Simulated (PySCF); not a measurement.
# HBr: a look at the electrons, part 3 of 4

Aim: take HBr and see where an electron leaves and enters, pull one bond apart with RHF, UHF and CASSCF, localise its valence orbitals, analyse its density (charges, bond critical points, surface potential) and compute its lowest excited states.

PySCF 2.14.0; Gaussian basis, gas phase.

## (8) Density, bond paths and surface potential (r2SCAN/def2-svp)

File input.py:

```python
import numpy as np
from pyscf import gto, scf, dft
from pyscf.scf import atom_ks, atom_hf
from scipy.linalg import block_diag

def solve(mol, dm0=None, hcore=None):
    mf = (dft.UKS if mol.spin else dft.RKS)(mol, xc='r2scan')
    mf.grids.level = 3
    mf = mf.density_fit(auxbasis='def2-universal-jkfit')
    mf.conv_tol, mf.max_cycle = 1e-8, 80
    if hcore is not None:
        mf.get_hcore = lambda *args: hcore
    mf.kernel(dm0)
    if not mf.converged:
        mf = mf.newton().run(mf.mo_coeff, mf.mo_occ, max_cycle=30)
    assert mf.converged, 'SCF not converged'
    return mf

mol = gto.M(atom='''
Br     0.03893     0.00000     0.00000
H     -1.36266     0.00000     0.00000
''', basis='def2-svp', charge=0, spin=0, verbose=4)
mf = solve(mol)
mf.analyze()
# spherically averaged free atoms, for the promolecule
atm = atom_ks.get_atm_nrks(mol, xc='r2scan')
pro = block_diag(*[(atm[a[0]][2] * atm[a[0]][3]) @ atm[a[0]][2].T for a in mol._atom])
np.savez('result.npz', e=mf.e_tot, c=mf.mo_coeff, occ=mf.mo_occ, eps=mf.mo_energy, pro=pro, dip=mf.dip_moment(verbose=0), s2=mf.spin_square()[0])
```

Started as:

```sh
$ OMP_NUM_THREADS=1 python input.py
```

Log:

```text
[ENV] PYSCF_TMPDIR <dir>
[ENV] PYSCF_MAX_MEMORY 1650
[INPUT] verbose = 4
[INPUT] num. atoms = 2
[INPUT] num. electrons = 36
[INPUT] charge = 0
[INPUT] spin (= nelec alpha-beta = 2S) = 0
[INPUT] symmetry False subgroup None
[INPUT] Mole.unit = angstrom
[INPUT] Symbol           X                Y                Z      unit          X                Y                Z       unit  Magmom
[INPUT]  1 Br     0.038930000000   0.000000000000   0.000000000000 AA    0.073567038029   0.000000000000   0.000000000000 Bohr   0.0
[INPUT]  2 H     -1.362660000000   0.000000000000   0.000000000000 AA   -2.575054200900   0.000000000000   0.000000000000 Bohr   0.0

nuclear repulsion = 13.2144224646295
number of shells = 15
number of NR pGTOs = 81
number of NR cGTOs = 37
basis = def2-svp
ecp = {}

******** <class 'pyscf.df.df_jk.DFRKS'> ********
method = DFRKS
initial guess = minao
damping factor = 0
level_shift factor = 0
DIIS = <class 'pyscf.scf.diis.CDIIS'>
diis_start_cycle = 1
diis_space = 8
diis_damp = 0
SCF conv_tol = 1e-08
SCF conv_tol_grad = None
SCF max_cycles = 80
direct_scf = False
XC library pyscf.dft.libxc version 7.0.0
    S. Lehtola, C. Steigemann, M. J.T. Oliveira, and M. A.L. Marques.,  SoftwareX 7, 1–5 (2018)
XC functionals = r2scan
    J. W. Furness, A. D. Kaplan, J. Ning, J. P. Perdew, and J. Sun.,  J. Phys. Chem. Lett. 11, 8208-8215 (2020)
    J. W. Furness, A. D. Kaplan, J. Ning, J. P. Perdew, and J. Sun.,  J. Phys. Chem. Lett. 11, 9248-9248 (2020)
    J. W. Furness, A. D. Kaplan, J. Ning, J. P. Perdew, and J. Sun.,  J. Phys. Chem. Lett. 11, 8208-8215 (2020)
    J. W. Furness, A. D. Kaplan, J. Ning, J. P. Perdew, and J. Sun.,  J. Phys. Chem. Lett. 11, 9248-9248 (2020)
radial grids:
    Treutler-Ahlrichs [JCP 102, 346 (1995); DOI:10.1063/1.469408] (M4) radial grids

becke partition: Becke, JCP 88, 2547 (1988); DOI:10.1063/1.454033
pruning grids: <function nwchem_prune at 0x74c9a5a5f600>
grids dens level: 3
symmetrized grids: False
atomic radii adjust function: <function treutler_atomic_radii_adjust at 0x74c9a5a5fba0>
small_rho_cutoff = 0
Set gradient conv threshold to 0.0001
Initial guess from minao.
tot grids = 30232
init E= -2573.3573048604
  HOMO = -0.318813079274515  LUMO = -0.0217585434840832  gap/eV = 8.08327
cycle= 1 E= -2574.4287317438  delta_E= -1.07  |g|= 0.139  |ddm|= 1.17
  HOMO = -0.259499952885778  LUMO = -0.00816736408714824  gap/eV = 6.83911
cycle= 2 E= -2574.42965345706  delta_E= -0.000922  |g|= 0.113  |ddm|= 0.333
  HOMO = -0.277707744720839  LUMO = -0.00812184852686526  gap/eV = 7.33581
cycle= 3 E= -2574.43406548217  delta_E= -0.00441  |g|= 0.0348  |ddm|= 0.188
  HOMO = -0.27726853292187  LUMO = -0.00876679246424539  gap/eV = 7.30630
cycle= 4 E= -2574.43428384878  delta_E= -0.000218  |g|= 0.00081  |ddm|= 0.0275
  HOMO = -0.277266780644109  LUMO = -0.00870953350644932  gap/eV = 7.30781
cycle= 5 E= -2574.43428404016  delta_E= -1.91e-07  |g|= 0.000181  |ddm|= 0.00101
  HOMO = -0.277241370627447  LUMO = -0.00869572095143756  gap/eV = 7.30750
cycle= 6 E= -2574.43428404601  delta_E= -5.86e-09  |g|= 6.74e-05  |ddm|= 0.000228
  HOMO = -0.277259998237905  LUMO = -0.00870971233421614  gap/eV = 7.30763
Extra cycle  E= -2574.43428404627  delta_E= -2.59e-10  |g|= 6.49e-05  |ddm|= 0.000133
converged SCF energy = -2574.43428404627
**** SCF Summaries ****
Total Energy =                       -2574.434284046272296
Nuclear Repulsion Energy =              13.214422464629457
One-electron Energy =                -3608.805928366022727
Two-electron Energy =                 1021.157221855120952
Two-electron Coulomb Energy =         1112.849681464266496
DFT Exchange-Correlation Energy =      -91.692459609145544
HOMO-LUMO gap [eV] =                     7.307625495506655
**** MO energy ****
MO #1   energy= -482.166687794678  occ= 2
MO #2   energy= -62.2759539601196  occ= 2
MO #3   energy= -56.0726444042845  occ= 2
MO #4   energy= -56.0691654812608  occ= 2
MO #5   energy= -56.0691654812606  occ= 2
MO #6   energy= -8.63376862782957  occ= 2
MO #7   energy= -6.44369616152032  occ= 2
MO #8   energy= -6.43013778134377  occ= 2
MO #9   energy= -6.43013778134374  occ= 2
MO #10  energy= -2.5411355648032   occ= 2
MO #11  energy= -2.53715202364869  occ= 2
MO #12  energy= -2.53715202364865  occ= 2
MO #13  energy= -2.52723554034533  occ= 2
MO #14  energy= -2.52723541624155  occ= 2
MO #15  energy= -0.755401964191178 occ= 2
MO #16  energy= -0.420549296014308 occ= 2
MO #17  energy= -0.277259998237917 occ= 2
MO #18  energy= -0.277259998237905 occ= 2
MO #19  energy= -0.00870971233421614 occ= 0
MO #20  energy= 0.277583933311305  occ= 0
MO #21  energy= 0.384743238353597  occ= 0
MO #22  energy= 0.457209975409868  occ= 0
MO #23  energy= 0.457209975409873  occ= 0
MO #24  energy= 0.509181695413439  occ= 0
MO #25  energy= 0.509181850648894  occ= 0
MO #26  energy= 0.610584617133827  occ= 0
MO #27  energy= 0.610584617133855  occ= 0
MO #28  energy= 0.685261090392979  occ= 0
MO #29  energy= 0.896856805373487  occ= 0
MO #30  energy= 1.53221339501679   occ= 0
MO #31  energy= 1.53221339501679   occ= 0
MO #32  energy= 2.07135724526709   occ= 0
MO #33  energy= 3.42928446833867   occ= 0
MO #34  energy= 3.42928821663578   occ= 0
MO #35  energy= 3.46122876202724   occ= 0
MO #36  energy= 3.46122876202727   occ= 0
MO #37  energy= 3.57748344751559   occ= 0
 ** Mulliken pop on meta-lowdin orthogonal AOs  **
 ** Mulliken pop  **
pop of  0 Br 1s           2.00000
pop of  0 Br 2s           1.99992
pop of  0 Br 3s           1.99829
pop of  0 Br 4s           1.90397
pop of  0 Br 5s           0.00463
pop of  0 Br 2px          1.99999
pop of  0 Br 2py          1.99999
pop of  0 Br 2pz          1.99999
pop of  0 Br 3px          1.99976
pop of  0 Br 3py          1.99987
pop of  0 Br 3pz          1.99987
pop of  0 Br 4px          1.24346
pop of  0 Br 4py          1.99740
pop of  0 Br 4pz          1.99740
pop of  0 Br 5px          0.00769
pop of  0 Br 5py          0.00014
pop of  0 Br 5pz          0.00014
pop of  0 Br 3dxy         1.99986
pop of  0 Br 3dyz         1.99989
pop of  0 Br 3dz^2        1.99987
pop of  0 Br 3dxz         1.99986
pop of  0 Br 3dx2-y2      1.99983
pop of  0 Br 4dxy         0.00142
pop of  0 Br 4dyz         0.00011
pop of  0 Br 4dz^2        0.00167
pop of  0 Br 4dxz         0.00142
pop of  0 Br 4dx2-y2      0.00479
pop of  0 Br 5dxy         0.00000
pop of  0 Br 5dyz         0.00000
pop of  0 Br 5dz^2        0.00005
pop of  0 Br 5dxz         0.00000
pop of  0 Br 5dx2-y2      0.00016
pop of  1 H 1s            0.81857
pop of  1 H 2s            0.01261
pop of  1 H 2px           0.00475
pop of  1 H 2py           0.00131
pop of  1 H 2pz           0.00131
 ** Mulliken atomic charges  **
charge of    0Br =     -0.16145
charge of    1H =      0.16145
Dipole moment(X, Y, Z, Debye): -1.09539,  0.00000,  0.00000
Spherically averaged atomic KS for {'H', 'Br'}

******** <class 'pyscf.scf.atom_ks.AtomSphAverageRKS'> ********
method = AtomSphAverageRKS
initial guess = vsap
damping factor = 0
level_shift factor = 0
diis_start_cycle = 1
diis_space = 12
SCF conv_tol = 1e-09
SCF conv_tol_grad = None
SCF max_cycles = 50
direct_scf = True
direct_scf_tol = 1e-13
XC library pyscf.dft.libxc version 7.0.0
    S. Lehtola, C. Steigemann, M. J.T. Oliveira, and M. A.L. Marques.,  SoftwareX 7, 1–5 (2018)
XC functionals = r2scan
    J. W. Furness, A. D. Kaplan, J. Ning, J. P. Perdew, and J. Sun.,  J. Phys. Chem. Lett. 11, 8208-8215 (2020)
    J. W. Furness, A. D. Kaplan, J. Ning, J. P. Perdew, and J. Sun.,  J. Phys. Chem. Lett. 11, 9248-9248 (2020)
    J. W. Furness, A. D. Kaplan, J. Ning, J. P. Perdew, and J. Sun.,  J. Phys. Chem. Lett. 11, 8208-8215 (2020)
    J. W. Furness, A. D. Kaplan, J. Ning, J. P. Perdew, and J. Sun.,  J. Phys. Chem. Lett. 11, 9248-9248 (2020)
radial grids:
    Treutler-Ahlrichs [JCP 102, 346 (1995); DOI:10.1063/1.469408] (M4) radial grids

becke partition: Becke, JCP 88, 2547 (1988); DOI:10.1063/1.454033
pruning grids: <function nwchem_prune at 0x74c9a5a5f600>
grids dens level: 3
symmetrized grids: False
atomic radii adjust function: <function treutler_atomic_radii_adjust at 0x74c9a5a5fba0>
User specified grid scheme (100, 434)
small_rho_cutoff = 0
Set gradient conv threshold to 3.16228e-05
tot grids = 22928
init E= -2560.54636997484
cycle= 1 E= -2560.55082281928  delta_E= -0.00445  |g|=    0  |ddm|= 0.209
cycle= 2 E= -2560.55238937986  delta_E= -0.00157  |g|=    0  |ddm|= 0.256
cycle= 3 E= -2560.55651007256  delta_E= -0.00412  |g|=    0  |ddm|= 0.146
cycle= 4 E= -2560.55652152162  delta_E= -1.14e-05  |g|=    0  |ddm|= 0.0307
cycle= 5 E= -2560.55655150543  delta_E= -3e-05  |g|=    0  |ddm|= 0.0143
cycle= 6 E= -2560.55655157983  delta_E= -7.44e-08  |g|=    0  |ddm|= 0.00188
cycle= 7 E= -2560.55655177829  delta_E= -1.98e-07  |g|=    0  |ddm|= 0.00103
cycle= 8 E= -2560.55655177875  delta_E= -4.57e-10  |g|=    0  |ddm|= 0.000192
Extra cycle  E= -2560.55655177907  delta_E= -3.19e-10  |g|=    0  |ddm|= 0.000155
Atomic HF for atom  Br  converged. SCF energy = -2560.55655177907

******** <class 'pyscf.scf.atom_ks.AtomSphAverageRKS'> ********
method = AtomSphAverageRKS
initial guess = vsap
damping factor = 0
level_shift factor = 0
diis_start_cycle = 1
diis_space = 12
SCF conv_tol = 1e-09
SCF conv_tol_grad = None
SCF max_cycles = 50
direct_scf = True
direct_scf_tol = 1e-13
XC library pyscf.dft.libxc version 7.0.0
    S. Lehtola, C. Steigemann, M. J.T. Oliveira, and M. A.L. Marques.,  SoftwareX 7, 1–5 (2018)
XC functionals = r2scan
    J. W. Furness, A. D. Kaplan, J. Ning, J. P. Perdew, and J. Sun.,  J. Phys. Chem. Lett. 11, 8208-8215 (2020)
    J. W. Furness, A. D. Kaplan, J. Ning, J. P. Perdew, and J. Sun.,  J. Phys. Chem. Lett. 11, 9248-9248 (2020)
    J. W. Furness, A. D. Kaplan, J. Ning, J. P. Perdew, and J. Sun.,  J. Phys. Chem. Lett. 11, 8208-8215 (2020)
    J. W. Furness, A. D. Kaplan, J. Ning, J. P. Perdew, and J. Sun.,  J. Phys. Chem. Lett. 11, 9248-9248 (2020)
radial grids:
    Treutler-Ahlrichs [JCP 102, 346 (1995); DOI:10.1063/1.469408] (M4) radial grids

becke partition: Becke, JCP 88, 2547 (1988); DOI:10.1063/1.454033
pruning grids: <function nwchem_prune at 0x74c9a5a5f600>
grids dens level: 3
symmetrized grids: False
atomic radii adjust function: <function treutler_atomic_radii_adjust at 0x74c9a5a5fba0>
User specified grid scheme (100, 434)
small_rho_cutoff = 0
Set gradient conv threshold to 3.16228e-05
tot grids = 26240
init E= 12.7723580072811
cycle= 1 E= 12.7630529308304  delta_E= -0.00931  |g|=    0  |ddm|= 0.232
cycle= 2 E= 12.7630390302695  delta_E= -1.39e-05  |g|=    0  |ddm|= 0.00887
cycle= 3 E= 12.7630390017039  delta_E= -2.86e-08  |g|=    0  |ddm|= 0.000402
cycle= 4 E= 12.7630390016452  delta_E= -5.87e-11  |g|=    0  |ddm|= 1.82e-05
Extra cycle  E= 12.7630390016451  delta_E= -1.21e-13  |g|=    0  |ddm|= 8.26e-07
Atomic HF for atom  H  converged. SCF energy = 12.7630390016451
```

Wall time 2.4 s (1 thread of Intel Xeon Platinum 8488C (Sapphire Rapids), shared host); peak memory 0.19 GiB.

## (9) What the saved matrices give

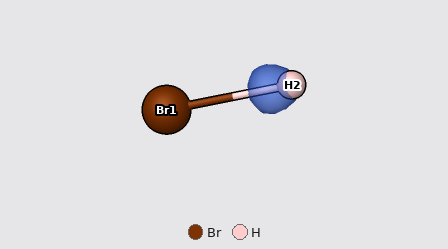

Deformation density (molecule less spherical, spin-averaged free atoms at the same positions), surfaces at ±0.3 e/Å³; blue: gain, red: loss.

*Describe the bonding that the map shows.*

Br1–H2: +0.29 e/Å³ at the bond critical point (bond length 1.40 Å, Mayer order 1.0). In all, 0.4 electrons are displaced relative to the promolecule.

*Where do the Hirshfeld charges lie?*

The highest Hirshfeld charge is on H2 (+0.09 e), the lowest on Br1 (−0.09 e).

```json
{"atom": "Br1", "charge (e)": "−0.09"}
{"atom": "H2", "charge (e)": "+0.09"}
```

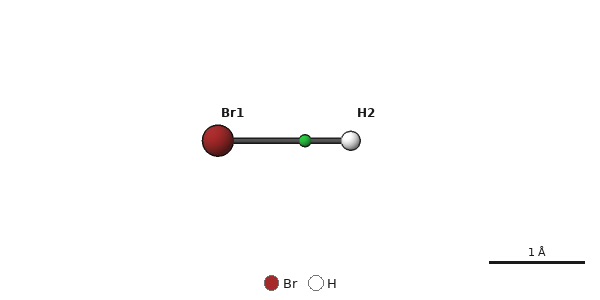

Molecular graph of the electron density (QTAIM): bond paths, bond critical points (green), ring points (magenta, if any); weak paths are dashed.

*How many critical points of each kind are there, and does the count close?*

2 nuclei, 1 bond, 0 ring and 0 cage critical points: 2 − 1 + 0 − 0 = 1, as the Poincaré–Hopf relation requires.

*What does the calculation give at each kind of bond critical point?*

```
  bond  length (Å)  ρ (a.u.)  ∇²ρ (a.u.)     ε  H (a.u.)
Br1–H2       1.402     0.207       −0.42  0.00    −0.184
```

*What kind of interaction is Br1–H2?*

Shared-shell (covalent): ρ = 0.207, ∇²ρ = −0.42, H = −0.184 a.u.

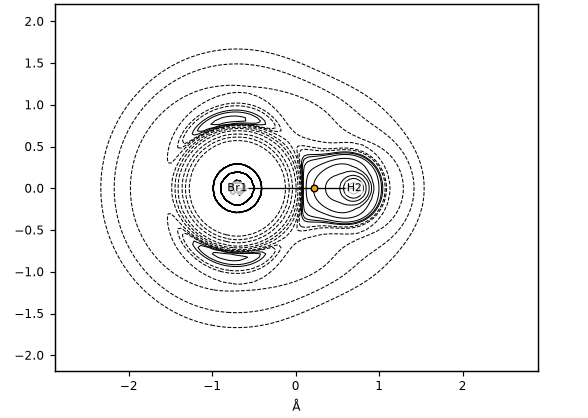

Negative Laplacian of the density (−∇²ρ) in a plane that holds the bond (solid lines positive, dashed lines negative, contours at ±0.02 to ±8 a.u.), with bond paths and bond critical points (dots).

*Sort the bonds in the plane by the sign of ∇²ρ at their critical points.*

Concentrated (∇²ρ < 0): Br1–H2 (−0.42 a.u.). At none is it depleted.

*Where along Br1–H2 does the critical point lie?*

0.92 Å from Br1 and 0.48 Å from H2.

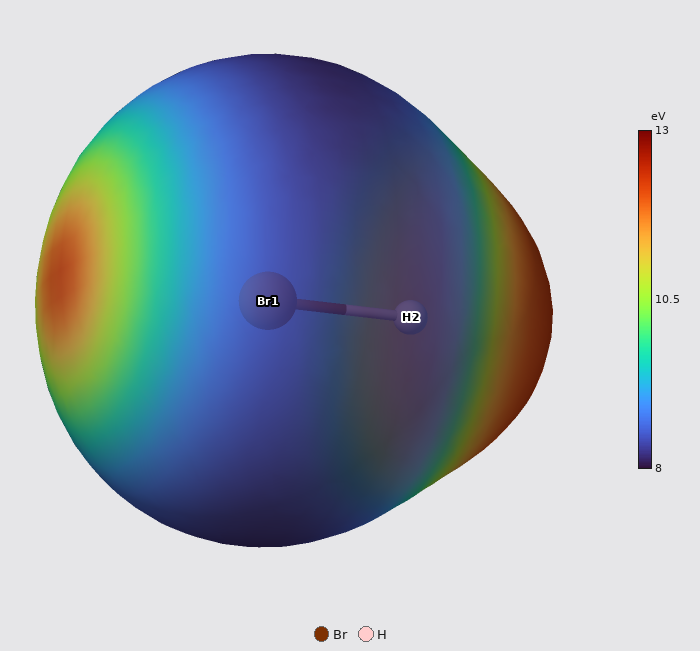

Average local ionisation energy on the surface of electron density 0.001 a.u.

*Which sites does this map single out for attack by an electrophile?*

The lowest local ionisation energy is 8.2 eV, 2.2 Å from Br1, and at symmetry-equivalent points. For comparison, the highest occupied orbital lies at −7.5 eV.

(Continued in part 4 of 4.)
